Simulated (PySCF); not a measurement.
# ClF: a look at the electrons, part 2 of 4

Aim: take ClF and pull one bond apart with RHF, UHF and CASSCF, measure its response to a uniform field, compute its lowest excited states, localise its valence orbitals and see where an electron leaves and enters.

PySCF 2.14.0; Gaussian basis, gas phase. Earlier steps stand in the parts before.

## Step 4: Response to an electric field (TPSSh/def2-svpd)

input.py

```python
import numpy as np
from pyscf import gto, scf, dft
from pyscf.scf import atom_ks, atom_hf
from scipy.linalg import block_diag

def solve(mol, dm0=None, hcore=None):
    mf = (dft.UKS if mol.spin else dft.RKS)(mol, xc='tpssh')
    mf.grids.level = 3
    mf = mf.density_fit(auxbasis='def2-universal-jkfit')
    mf.conv_tol, mf.max_cycle = 1e-8, 80
    if hcore is not None:
        mf.get_hcore = lambda *args: hcore
    mf.kernel(dm0)
    if not mf.converged:
        mf = mf.newton().run(mf.mo_coeff, mf.mo_occ, max_cycle=30)
    assert mf.converged, 'SCF not converged'
    return mf

mol = gto.M(atom='''
Cl     0.58209     0.00000     0.00000
F     -1.09950     0.00000     0.00000
''', basis='def2-svpd', charge=0, spin=0, verbose=4)
field = np.array([0.002, 0.0, 0.0])  # atomic units
mol.set_common_orig(mol.atom_charges() @ mol.atom_coords() / mol.atom_charges().sum())
mf = solve(mol)
out = dict(dm0=mf.make_rdm1(), d0=mf.dip_moment(unit='AU'), e0=mf.e_tot)
for name, sign in (('p', 1), ('m', -1)):
    h = mf.get_hcore() + sign * np.einsum('x,xij->ij', field, mol.intor('int1e_r'))
    mi = solve(mol, mf.make_rdm1(), h)
    out.update({'dm' + name: mi.make_rdm1(), 'd' + name: mi.dip_moment(unit='AU'), 'e' + name: mi.e_tot})
# spherically averaged free atoms, for the promolecule
atm = atom_ks.get_atm_nrks(mol, xc='tpssh')
pro = block_diag(*[(atm[a[0]][2] * atm[a[0]][3]) @ atm[a[0]][2].T for a in mol._atom])
np.savez('result.npz', pro=pro, **out)
```

On the command line:

```console
$ OMP_NUM_THREADS=1 python input.py
```

What it wrote:

```text
[ENV] PYSCF_TMPDIR <dir>
[ENV] PYSCF_MAX_MEMORY 1650
[INPUT] verbose = 4
[INPUT] num. atoms = 2
[INPUT] num. electrons = 26
[INPUT] charge = 0
[INPUT] spin (= nelec alpha-beta = 2S) = 0
[INPUT] symmetry False subgroup None
[INPUT] Mole.unit = angstrom
[INPUT] Symbol           X                Y                Z      unit          X                Y                Z       unit  Magmom
[INPUT]  1 Cl     0.582090000000   0.000000000000   0.000000000000 AA    1.099990679848   0.000000000000   0.000000000000 Bohr   0.0
[INPUT]  2 F     -1.099500000000   0.000000000000   0.000000000000 AA   -2.077753873959   0.000000000000   0.000000000000 Bohr   0.0

nuclear repulsion = 48.1473565320679
number of shells = 20
number of NR pGTOs = 78
number of NR cGTOs = 50
basis = def2-svpd
ecp = {}

******** <class 'pyscf.df.df_jk.DFRKS'> ********
method = DFRKS
initial guess = minao
damping factor = 0
level_shift factor = 0
DIIS = <class 'pyscf.scf.diis.CDIIS'>
diis_start_cycle = 1
diis_space = 8
diis_damp = 0
SCF conv_tol = 1e-08
SCF conv_tol_grad = None
SCF max_cycles = 80
direct_scf = False
XC library pyscf.dft.libxc version 7.0.0
    S. Lehtola, C. Steigemann, M. J.T. Oliveira, and M. A.L. Marques.,  SoftwareX 7, 1–5 (2018)
XC functionals = tpssh
    V. N. Staroverov, G. E. Scuseria, J. Tao, and J. P. Perdew.,  J. Chem. Phys. 119, 12129 (2003)
radial grids:
    Treutler-Ahlrichs [JCP 102, 346 (1995); DOI:10.1063/1.469408] (M4) radial grids

becke partition: Becke, JCP 88, 2547 (1988); DOI:10.1063/1.454033
pruning grids: <function nwchem_prune at 0xfca4758f36a0>
grids dens level: 3
symmetrized grids: False
atomic radii adjust function: <function treutler_atomic_radii_adjust at 0xfca4759305e0>
small_rho_cutoff = 0
Set gradient conv threshold to 0.0001
Initial guess from minao.
tot grids = 33144
******** <class 'pyscf.df.df.DF'> ********
auxbasis = def2-universal-jkfit
init E= -559.833535222167
  HOMO = -0.328291406971173  LUMO = -0.182012192131205  gap/eV = 3.98046
cycle= 1 E= -559.734058431393  delta_E= 0.0995  |g|= 0.317  |ddm|= 1.43
  HOMO = -0.312211567581521  LUMO = -0.15655596620528  gap/eV = 4.23560
cycle= 2 E= -559.657291378068  delta_E= 0.0768  |g|= 0.705  |ddm|= 0.627
  HOMO = -0.33243265578794  LUMO = -0.172398865527136  gap/eV = 4.35474
cycle= 3 E= -559.752226691371  delta_E= -0.0949  |g|= 0.0654  |ddm|= 0.464
  HOMO = -0.327305762316723  LUMO = -0.164399535554053  gap/eV = 4.43290
cycle= 4 E= -559.753041716782  delta_E= -0.000815  |g|= 0.0145  |ddm|= 0.0541
  HOMO = -0.32923605503002  LUMO = -0.165945403161433  gap/eV = 4.44336
cycle= 5 E= -559.753092893331  delta_E= -5.12e-05  |g|= 0.00199  |ddm|= 0.0139
  HOMO = -0.329053530405332  LUMO = -0.165792229256716  gap/eV = 4.44257
cycle= 6 E= -559.753093950473  delta_E= -1.06e-06  |g|= 0.000236  |ddm|= 0.00199
  HOMO = -0.329023356204559  LUMO = -0.165771019846601  gap/eV = 4.44232
cycle= 7 E= -559.753093964647  delta_E= -1.42e-08  |g|= 6.14e-05  |ddm|= 0.000281
  HOMO = -0.329035631640175  LUMO = -0.165782760706706  gap/eV = 4.44234
cycle= 8 E= -559.753093965678  delta_E= -1.03e-09  |g|= 5.91e-06  |ddm|= 7.03e-05
  HOMO = -0.329036045392542  LUMO = -0.165782683405204  gap/eV = 4.44235
Extra cycle  E= -559.753093965646  delta_E= 3.16e-11  |g|= 1.39e-05  |ddm|= 1.25e-05
converged SCF energy = -559.753093965646
Dipole moment(X, Y, Z, A.U.):  0.37957,  0.00000,  0.00000

******** <class 'pyscf.df.df_jk.DFRKS'> ********
method = DFRKS
initial guess = minao
damping factor = 0
level_shift factor = 0
DIIS = <class 'pyscf.scf.diis.CDIIS'>
diis_start_cycle = 1
diis_space = 8
diis_damp = 0
SCF conv_tol = 1e-08
SCF conv_tol_grad = None
SCF max_cycles = 80
direct_scf = False
XC library pyscf.dft.libxc version 7.0.0
    S. Lehtola, C. Steigemann, M. J.T. Oliveira, and M. A.L. Marques.,  SoftwareX 7, 1–5 (2018)
XC functionals = tpssh
    V. N. Staroverov, G. E. Scuseria, J. Tao, and J. P. Perdew.,  J. Chem. Phys. 119, 12129 (2003)
radial grids:
    Treutler-Ahlrichs [JCP 102, 346 (1995); DOI:10.1063/1.469408] (M4) radial grids

becke partition: Becke, JCP 88, 2547 (1988); DOI:10.1063/1.454033
pruning grids: <function nwchem_prune at 0xfca4758f36a0>
grids dens level: 3
symmetrized grids: False
atomic radii adjust function: <function treutler_atomic_radii_adjust at 0xfca4759305e0>
small_rho_cutoff = 0
Overwritten attributes  get_hcore  of <class 'pyscf.df.df_jk.DFRKS'>
Set gradient conv threshold to 0.0001
tot grids = 33144
******** <class 'pyscf.df.df.DF'> ********
auxbasis = def2-universal-jkfit
init E= -559.753853098817
  HOMO = -0.328021939628656  LUMO = -0.165105399195214  gap/eV = 4.43318
cycle= 1 E= -559.753823666284  delta_E= 2.94e-05  |g|= 0.018  |ddm|= 0.0253
  HOMO = -0.328101179263681  LUMO = -0.164008013408266  gap/eV = 4.46520
cycle= 2 E= -559.753496288479  delta_E= 0.000327  |g|= 0.0448  |ddm|= 0.0423
  HOMO = -0.328238692100278  LUMO = -0.165008584900822  gap/eV = 4.44172
cycle= 3 E= -559.753898366836  delta_E= -0.000402  |g|= 0.00205  |ddm|= 0.0276
  HOMO = -0.32817246414085  LUMO = -0.164939093412907  gap/eV = 4.44181
cycle= 4 E= -559.753899682672  delta_E= -1.32e-06  |g|= 0.000297  |ddm|= 0.00207
  HOMO = -0.328154606757724  LUMO = -0.164922315255586  gap/eV = 4.44178
cycle= 5 E= -559.753899699428  delta_E= -1.68e-08  |g|= 4.76e-05  |ddm|= 0.000202
  HOMO = -0.32816199523551  LUMO = -0.164930490691956  gap/eV = 4.44176
cycle= 6 E= -559.753899699845  delta_E= -4.17e-10  |g|= 8.79e-06  |ddm|= 3.8e-05
  HOMO = -0.328159515258914  LUMO = -0.164928681041139  gap/eV = 4.44174
Extra cycle  E= -559.7538996998  delta_E= 4.56e-11  |g|= 1.77e-05  |ddm|= 2.09e-05
converged SCF energy = -559.7538996998
Dipole moment(X, Y, Z, A.U.):  0.42615,  0.00000, -0.00000

******** <class 'pyscf.df.df_jk.DFRKS'> ********
method = DFRKS
initial guess = minao
damping factor = 0
level_shift factor = 0
DIIS = <class 'pyscf.scf.diis.CDIIS'>
diis_start_cycle = 1
diis_space = 8
diis_damp = 0
SCF conv_tol = 1e-08
SCF conv_tol_grad = None
SCF max_cycles = 80
direct_scf = False
XC library pyscf.dft.libxc version 7.0.0
    S. Lehtola, C. Steigemann, M. J.T. Oliveira, and M. A.L. Marques.,  SoftwareX 7, 1–5 (2018)
XC functionals = tpssh
    V. N. Staroverov, G. E. Scuseria, J. Tao, and J. P. Perdew.,  J. Chem. Phys. 119, 12129 (2003)
radial grids:
    Treutler-Ahlrichs [JCP 102, 346 (1995); DOI:10.1063/1.469408] (M4) radial grids

becke partition: Becke, JCP 88, 2547 (1988); DOI:10.1063/1.454033
pruning grids: <function nwchem_prune at 0xfca4758f36a0>
grids dens level: 3
symmetrized grids: False
atomic radii adjust function: <function treutler_atomic_radii_adjust at 0xfca4759305e0>
small_rho_cutoff = 0
Set gradient conv threshold to 0.0001
tot grids = 33144
******** <class 'pyscf.df.df.DF'> ********
auxbasis = def2-universal-jkfit
init E= -559.752334832477
  HOMO = -0.329966736994365  LUMO = -0.166458127513442  gap/eV = 4.44930
cycle= 1 E= -559.752303763734  delta_E= 3.11e-05  |g|= 0.0182  |ddm|= 0.0254
  HOMO = -0.329923276192994  LUMO = -0.167617520140126  gap/eV = 4.41656
cycle= 2 E= -559.75196981644  delta_E= 0.000334  |g|= 0.0452  |ddm|= 0.0427
  HOMO = -0.329848725488681  LUMO = -0.166608871971015  gap/eV = 4.44198
cycle= 3 E= -559.752380113911  delta_E= -0.00041  |g|= 0.00204  |ddm|= 0.0279
  HOMO = -0.329910470130585  LUMO = -0.166673017779267  gap/eV = 4.44192
cycle= 4 E= -559.752381432739  delta_E= -1.32e-06  |g|= 0.000303  |ddm|= 0.00208
  HOMO = -0.3299265486209  LUMO = -0.166687659750322  gap/eV = 4.44196
cycle= 5 E= -559.752381450233  delta_E= -1.75e-08  |g|= 4.54e-05  |ddm|= 0.000208
  HOMO = -0.329918492918276  LUMO = -0.166678599457486  gap/eV = 4.44198
cycle= 6 E= -559.752381450612  delta_E= -3.79e-10  |g|= 8.41e-06  |ddm|= 3.98e-05
  HOMO = -0.329921315785665  LUMO = -0.166680832403213  gap/eV = 4.44200
Extra cycle  E= -559.752381450585  delta_E= 2.71e-11  |g|= 1.41e-05  |ddm|= 1.95e-05
converged SCF energy = -559.752381450585
Dipole moment(X, Y, Z, A.U.):  0.33288, -0.00000, -0.00000
Spherically averaged atomic KS for {'Cl', 'F'}

******** <class 'pyscf.scf.atom_ks.AtomSphAverageRKS'> ********
method = AtomSphAverageRKS
initial guess = vsap
damping factor = 0
level_shift factor = 0
diis_start_cycle = 1
diis_space = 12
SCF conv_tol = 1e-09
SCF conv_tol_grad = None
SCF max_cycles = 50
direct_scf = True
direct_scf_tol = 1e-13
XC library pyscf.dft.libxc version 7.0.0
    S. Lehtola, C. Steigemann, M. J.T. Oliveira, and M. A.L. Marques.,  SoftwareX 7, 1–5 (2018)
XC functionals = tpssh
    V. N. Staroverov, G. E. Scuseria, J. Tao, and J. P. Perdew.,  J. Chem. Phys. 119, 12129 (2003)
radial grids:
    Treutler-Ahlrichs [JCP 102, 346 (1995); DOI:10.1063/1.469408] (M4) radial grids

becke partition: Becke, JCP 88, 2547 (1988); DOI:10.1063/1.454033
pruning grids: <function nwchem_prune at 0xfca4758f36a0>
grids dens level: 3
symmetrized grids: False
atomic radii adjust function: <function treutler_atomic_radii_adjust at 0xfca4759305e0>
User specified grid scheme (100, 434)
small_rho_cutoff = 0
Set gradient conv threshold to 3.16228e-05
tot grids = 23744
init E= -411.828776283176
cycle= 1 E= -411.831504437934  delta_E= -0.00273  |g|=    0  |ddm|= 0.18
cycle= 2 E= -411.831907735792  delta_E= -0.000403  |g|=    0  |ddm|= 0.121
cycle= 3 E= -411.832281500681  delta_E= -0.000374  |g|=    0  |ddm|= 0.0591
cycle= 4 E= -411.832290802654  delta_E= -9.3e-06  |g|=    0  |ddm|= 0.0179
cycle= 5 E= -411.832299401107  delta_E= -8.6e-06  |g|=    0  |ddm|= 0.00896
cycle= 6 E= -411.832299609331  delta_E= -2.08e-07  |g|=    0  |ddm|= 0.00268
cycle= 7 E= -411.832299801417  delta_E= -1.92e-07  |g|=    0  |ddm|= 0.00134
cycle= 8 E= -411.832299806072  delta_E= -4.65e-09  |g|=    0  |ddm|= 0.000401
cycle= 9 E= -411.832299810365  delta_E= -4.29e-09  |g|=    0  |ddm|= 0.0002
cycle= 10 E= -411.832299810469  delta_E= -1.05e-10  |g|=    0  |ddm|= 5.99e-05
Extra cycle  E= -411.832299810519  delta_E= -5e-11  |g|=    0  |ddm|= 4.2e-05
Atomic HF for atom  Cl  converged. SCF energy = -411.832299810519

******** <class 'pyscf.scf.atom_ks.AtomSphAverageRKS'> ********
method = AtomSphAverageRKS
initial guess = vsap
damping factor = 0
level_shift factor = 0
diis_start_cycle = 1
diis_space = 12
SCF conv_tol = 1e-09
SCF conv_tol_grad = None
SCF max_cycles = 50
direct_scf = True
direct_scf_tol = 1e-13
XC library pyscf.dft.libxc version 7.0.0
    S. Lehtola, C. Steigemann, M. J.T. Oliveira, and M. A.L. Marques.,  SoftwareX 7, 1–5 (2018)
XC functionals = tpssh
    V. N. Staroverov, G. E. Scuseria, J. Tao, and J. P. Perdew.,  J. Chem. Phys. 119, 12129 (2003)
radial grids:
    Treutler-Ahlrichs [JCP 102, 346 (1995); DOI:10.1063/1.469408] (M4) radial grids

becke partition: Becke, JCP 88, 2547 (1988); DOI:10.1063/1.454033
pruning grids: <function nwchem_prune at 0xfca4758f36a0>
grids dens level: 3
symmetrized grids: False
atomic radii adjust function: <function treutler_atomic_radii_adjust at 0xfca4759305e0>
User specified grid scheme (100, 434)
small_rho_cutoff = 0
Set gradient conv threshold to 3.16228e-05
tot grids = 25232
init E= -51.4289339698729
cycle= 1 E= -51.4296847733853  delta_E= -0.000751  |g|=    0  |ddm|= 0.22
cycle= 2 E= -51.4280762488204  delta_E= 0.00161  |g|=    0  |ddm|= 0.209
cycle= 3 E= -51.4359849755973  delta_E= -0.00791  |g|=    0  |ddm|= 0.105
cycle= 4 E= -51.4359816728587  delta_E= 3.3e-06  |g|=    0  |ddm|= 0.011
cycle= 5 E= -51.4360028813649  delta_E= -2.12e-05  |g|=    0  |ddm|= 0.00551
cycle= 6 E= -51.4360028747402  delta_E= 6.62e-09  |g|=    0  |ddm|= 0.000489
cycle= 7 E= -51.4360029164872  delta_E= -4.17e-08  |g|=    0  |ddm|= 0.000267
cycle= 8 E= -51.4360029164602  delta_E= 2.7e-11  |g|=    0  |ddm|= 2.55e-05
Extra cycle  E= -51.4360029164378  delta_E= 2.24e-11  |g|=    0  |ddm|= 2.84e-05
Atomic HF for atom  F  converged. SCF energy = -51.4360029164378
```

Run time: 9.7 s. Hardware: 1 thread of Arm Neoverse N1, shared host; peak memory 0.19 GiB.

The free atoms at the end serve only for the promolecule density; their printed energies are not used.

## Step 5: Post-processing

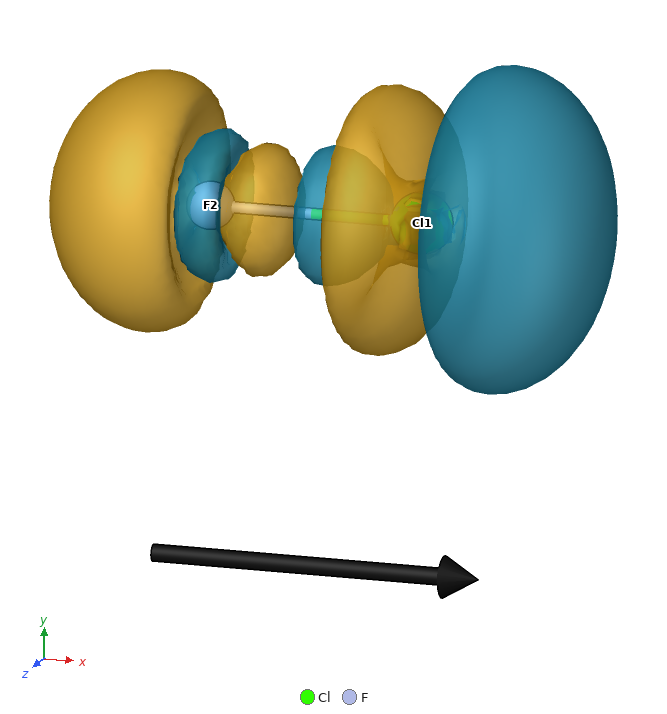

Change of the electron density in a uniform field of 0.10 V/Å along +x (arrow), surfaces at ±0.0006 e/Å³ (yellow: gain, teal: loss).

> What dipole is induced, and what polarisability does it imply?

The induced dipole is 0.12 D (along the field); α along this axis, from the fields in both directions, is 23 bohr³ (3.5 Å³).

> Which atoms gain and lose the most charge?

Electrons gather most on F2 (Hirshfeld charge changes by −0.007 e) and leave Cl1 most (+0.007 e); 0.012 electrons are displaced in all.

[end of part 2 of 4]
